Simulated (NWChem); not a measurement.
**One shape, several levels: CH3F (SMILES CF)**

Aim: a comparison of 3 runs (wB97X/6-31G**, MP2/STO-3G, CCSD(T)/def2-TZVPP) of CH3F. 

Program for the calculation: NWChem 7.3.0.

**What is known from experiment.**

The species is fluoromethane, a symmetric top of C₃ᵥ symmetry, and most of the values are compiled ones from reference works. The compiled geometry has a C–F bond of 1.383 Å, a C–H bond of 1.100 Å and an H–C–H angle of 110.6° [6]; a rounded C–F length of 139 pm is also tabulated [10]. Hard X-ray diffraction on the fluid near and above its critical point gave a C–F distance of 1.416 ± 0.008 Å, independent of density [9]. This distance, called an equilibrium one in the source, comes from a Debye-equation fit with a separate displacement parameter [9]. It exceeds the compiled 1.383 Å by 0.033 Å, about four times its stated uncertainty, and is unusually long for this molecule, so it is a poor reference for the free-molecule geometry. The rotational constant B, perpendicular to the symmetry axis, is 25536.12 MHz [8]. An older microwave value of 0.851204 cm⁻¹ [7] is about 0.07% lower on conversion; the former is preferred because it matches the well-established ground-state constant.

The C–F stretch ν₃ of the isolated monomer lies at 1048.6 cm⁻¹ in the infrared [13]. An older compiled value puts the CH₃ deformation ν₂ at 1468 cm⁻¹ [14], but this figure is closer to the degenerate deformation ν₅, which lies slightly above ν₂, so the assignment is doubtful. The electric dipole moment is given as 6.19 × 10⁻³⁰ C m [1], 1.85 D [2] and 1.858 D [3], which agree to within 0.01 D. The mean static polarisability, from the dielectric constant, is 3.30 × 10⁻⁴⁰ C² m² J⁻¹ [1].

Photoelectron spectroscopy gives an adiabatic ionisation energy of 12.54 eV and a vertical one of 13.05 eV for the 2e orbital [4]; another compilation has 12.47 eV for the first ionisation energy [5]. The vertical value is the one to set beside a calculation at the fixed geometry of the neutral molecule. Core-level binding energies from X-ray photoelectron spectroscopy are 293.6 ± 0.2 eV for C 1s and 692.4 ± 0.2 eV for F 1s [11]. The proton affinity is 598.9 kJ/mol [12], and the C–F bond strength, for dissociation into CH₃ and F, is 460 kJ/mol [10]. Relative to a static calculation, anharmonicity lowers the C–F stretch by roughly 20–30 cm⁻¹, zero-point energy lowers the bond strength by roughly 25 kJ/mol, and the dielectric polarisability includes a positive vibrational part beyond the electronic one.

The compiled ¹H NMR shifts of the methyl protons are 4.26 ppm [18], 4.3 ppm [17] and 4.5 ppm [16], and the geminal ²J(H–H) coupling is −9.6 Hz [15]; these are suited only to coarse comparison.

Sources

[1] a printed reference work, on molecular polarisabilities and hyperpolarisabilities of small molecules
[2] a printed reference work, on gas-phase electric dipole moments of small molecules
[3] a printed reference work, on permittivity and dipole moments of gases
[4] a printed reference work, on ionization energies of small gas-phase molecules
[5] a printed reference work, on gas-phase proton affinities and ionisation energies
[6] a printed reference work, on calculated and experimental geometries of small molecules
[7] a printed reference work, on microwave rotational spectroscopy of symmetric top molecules
[8] a printed reference work, on rotational energy levels of symmetric rotor molecules
[9] "The structure of fluid trifluoromethane and methylfluoride" (2000, arXiv:cond-mat/0006157)
[10] a printed reference work, on naming, properties and preparation of alkyl halides
[11] a printed reference work, on core-level binding energies of small gas molecules
[12] a printed reference work, on gas-phase proton affinities of small molecules
[13] a printed reference work, on infrared predissociation spectroscopy of size-selected molecular clusters
[14] a printed reference work, on photoelectron spectra of fluoromethanes and halogenated ethane
[15] a printed reference work, on geminal proton coupling constants in NMR spectroscopy
[16] a printed reference work, on proton NMR chemical shifts of organic groups
[17] a printed reference work, on proton NMR shifts, units and azeotrope tables
[18] a printed reference work, on proton NMR chemical shifts and substituent effects

The runs below aren't set against these values.

## Step 1: The molecule

The species is CH3F (5 atoms), meant as a singlet with charge 0. SMILES: `CF`. Geometry: relaxed at PBE0-D4/def2-TZVP.

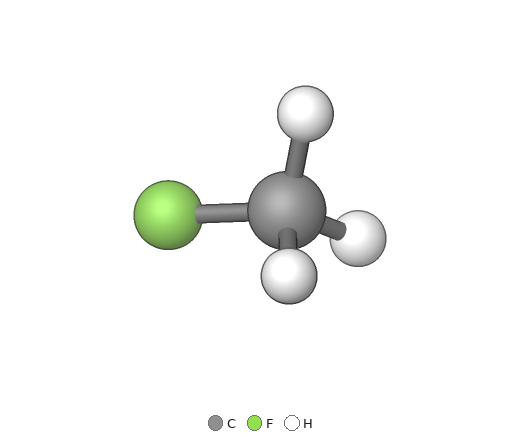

The structure, seen from a chosen angle (carbon grey, fluorine green, hydrogen white).

## Step 2: Energy and forces at wB97X/6-31G(d,p) (spherical functions) (run 1)

Input file run.py:

```python
from ase import Atoms
from ase.calculators.nwchem import NWChem

molecule = Atoms('CFHHH', positions=[
    [-0.050700, 0.032900, 0.007800],
    [1.094100, -0.710500, -0.168600],
    [-0.918700, -0.626900, -0.058000],
    [-0.104800, 0.796000, -0.772000],
    [-0.019800, 0.508500, 0.990700],
])

calc = NWChem(
    label='input',
    theory='dft',
    memory='2200 mb',
    basis='6-31G**',
    basispar='spherical bse',
    dft={'xc': 'wb97x', 'mult': '1', 'grid': 'xfine', 'convergence': 'energy 1e-08', 'iterations': '100', 'mulliken': None},
)
molecule.calc = calc

forces = molecule.get_forces()
print("Total energy (eV):", round(molecule.get_potential_energy(), 6))
print("forces (eV/A):")
for s, f in zip(molecule.symbols, forces):
    print(f"{s:2s} {f[0]:10.5f} {f[1]:10.5f} {f[2]:10.5f}")
print("dipole (e A):", molecule.get_dipole_moment().round(4))
```

Started as:

```sh
$ export ASE_NWCHEM_COMMAND="nwchem PREFIX.nwi > PREFIX.nwo"
$ python run.py
```

Log:

```text
Total energy (eV): -3801.437002
forces (eV/A):
C     0.12141   -0.07497   -0.01923
F     0.14542   -0.09446   -0.02257
H    -0.12465    0.00453    0.00694
H    -0.07343    0.09066   -0.03533
H    -0.06880    0.07425    0.07019
dipole (e A): [-0.3022  0.1962  0.0466]
```

The calculator wrote input.nwi:

```
title "input"

permanent_dir input

scratch_dir input

start input

geometry units angstrom nocenter noautosym noautoz
  C  -5.0700000000000002e-02 3.2899999999999999e-02 7.7999999999999996e-03
  F  1.0941000000000001e+00 -7.1050000000000002e-01 -1.6860000000000000e-01
  H  -9.1869999999999996e-01 -6.2690000000000001e-01 -5.8000000000000003e-02
  H  -1.0480000000000000e-01 7.9600000000000004e-01 -7.7200000000000002e-01
  H  -1.9800000000000002e-02 5.0849999999999995e-01 9.9070000000000003e-01
end

memory 2200 mb

basis spherical bse noprint
   * library 6-31G**
end

dft
  xc wb97x
  mult 1
  grid xfine
  convergence energy 1e-08
  iterations 100
  mulliken
end

task dft gradient
```

input.nwo:

```text
Northwest Computational Chemistry Package (NWChem) 7.3.0
             --------------------------------------------------------

           Job information
           ---------------

    nwchem branch   = 7.3.0
    use scalapack   = T
    input           = input.nwi
    prefix          = input.
    data base       = input/input.db
    status          = startup
    nproc           =        1

           Memory information
           ------------------

[... 5 lines left out ...]
    hardfail = no
[... 98 lines left out ...]
  convergence criterion.
[... 48 lines left out ...]
          Spatial weights used:  Erf1
[... 32 lines left out ...]
 1-e energy   =    -265.151822
[... 46 lines left out ...]
           Coulomb energy =      106.559153523603
[... 376 lines left out ...]
          Convergence on density requested:  1.00D-05
[... 33 lines left out ...]
          total energy or number of iterations.
[... 42 lines left out ...]
                 ----------------------------------------
                 |  Time  |  1-e(secs)   |  2-e(secs)   |
                 ----------------------------------------
                 |  CPU   |       0.00   |       0.72   |
                 ----------------------------------------
                 |  WALL  |       0.00   |       0.72   |
                 ----------------------------------------

 Task  times  cpu:       10.3s     wall:       10.3s
 Total times  cpu:       10.3s     wall:       10.3s
```

Wall time 11 s (1 thread of AMD EPYC 9R45 (Zen 5), shared host); peak memory 0.12 GiB.

## Step 3: Energy and gradient at MP2/STO-3G (run 2)

Input file ch3f.nw:

```
echo
start ch3f
memory stack 880 mb heap 220 mb global 1100 mb
charge 0

geometry units bohr noautosym nocenter noautoz
C  -0.09580911  0.06217199  0.01473986
F   2.06754935 -1.34265041 -0.31860782
H  -1.73609139 -1.18466931 -0.10960412
H  -0.19804330  1.50422200 -1.45886857
H  -0.03741658  0.96092573  1.87215167
end

basis "ao basis" spherical bse
* library STO-3G
end

scf
thresh 1e-08
maxiter 80
end

mp2
freeze core 2
tight
end

task mp2 gradient
```

Started as:

```sh
$ nwchem ch3f.nw > ch3f.out
```

Log:

```text
[...]
  functions       =    13
[...]
  wavefunction    = RHF
[...]
         Total SCF energy =   -137.168416467985
      One-electron energy =   -265.264193188475
      Two-electron energy =     90.644526590202
 Nuclear repulsion energy =     37.451250130288
        Time for solution =      0.1s
[...]
          Total MP2 energy          -137.236208967424
[...]
                         mp2 ENERGY GRADIENTS
    atom               coordinates                        gradient
                 x          y          z           x          y          z
   1 C      -0.095809   0.062172   0.014740   -0.004401   0.002759   0.000693
   2 F       2.067549  -1.342650  -0.318608   -0.028591   0.018566   0.004410
   3 H      -1.736091  -1.184669  -0.109604    0.019252   0.005184  -0.000087
   4 H      -0.198043   1.504222  -1.458869    0.007476  -0.015311   0.010172
   5 H      -0.037417   0.960926   1.872152    0.006265  -0.011197  -0.015189
[...]
```

Wall time 0.7 s (1 thread of AMD EPYC 9R45 (Zen 5), shared host); peak memory 0.1 GiB.

## Step 4: A single-point energy at CCSD(T)/def2-TZVPP (run 3)

Input file ch3f.nw:

```
start ch3f
memory stack 880 mb heap 220 mb global 1100 mb
charge 0

geometry units angstrom noautosym nocenter noautoz
   C     -0.050700     0.032900     0.007800
   F      1.094100    -0.710500    -0.168600
   H     -0.918700    -0.626900    -0.058000
   H     -0.104800     0.796000    -0.772000
   H     -0.019800     0.508500     0.990700
end

basis spherical bse
   * library def2-TZVPP
end

scf
   thresh 1e-08
   maxiter 80
end

ccsd
   freeze core 2
   maxiter 60
end

task ccsd(t)
```

Started as:

```sh
$ nwchem ch3f.nw > ch3f.out
```

Log:

```text
[...]
  functions       =   104
[...]
  wavefunction    = RHF
[...]
         Total SCF energy =   -139.102217969139
      One-electron energy =   -266.619717614054
      Two-electron energy =     90.066246876619
 Nuclear repulsion energy =     37.451252768295
        Time for solution =      9.2s
[...]
 Total MP2 energy:           -139.534336147034907
[...]
             energy      energy      error      ampl     ampl      Block
                                                time     time      time
[...]
 Total CCSD energy:           -139.551102454068911
[...]
 Total CCSD+T(CCSD) energy:           -139.564758805725688
[...]
 Total CCSD(T) energy:                -139.564071738004287
[...]
```

It took 92 s on 1 thread of AMD EPYC 9R45 (Zen 5), shared host; peak memory 0.26 GiB.

## Step 5: All runs side by side

```csv
run,level,integration grid,iteration cap,energy (Eh),dipole moment (D),HOMO energy (eV),LUMO energy (eV),wall time
1,wB97X/6-31G** (spherical functions),xfine,100,-139.700234,1.75,-11.88,5.57,11 s
2,MP2/STO-3G,–,80,-137.236209,0.97,-11.32,16.28,0.7 s
3,CCSD(T)/def2-TZVPP,–,80,-139.564072,–,-14.38,4.19,92 s
```

## Step 6: Summary of results

| quantity | value |
| --- | --- |
| run 3: total energy | -139.56407 Eh |
| run 3: HOMO energy (Hartree–Fock orbitals) | -14.38 eV |
| run 3: LUMO energy (Hartree–Fock orbitals) | 4.19 eV |
| run 3: HOMO–LUMO gap (Hartree–Fock orbitals) | 18.57 eV |
| run 3: correlation energy (2 core orbitals frozen) | -461.9 mEh |
| run 3: (T) correction | -12.97 mEh |

**Reading.** In run 2 the basis is minimal, so the values are rough. All runs together took 1.7 min, the longest 92 s.
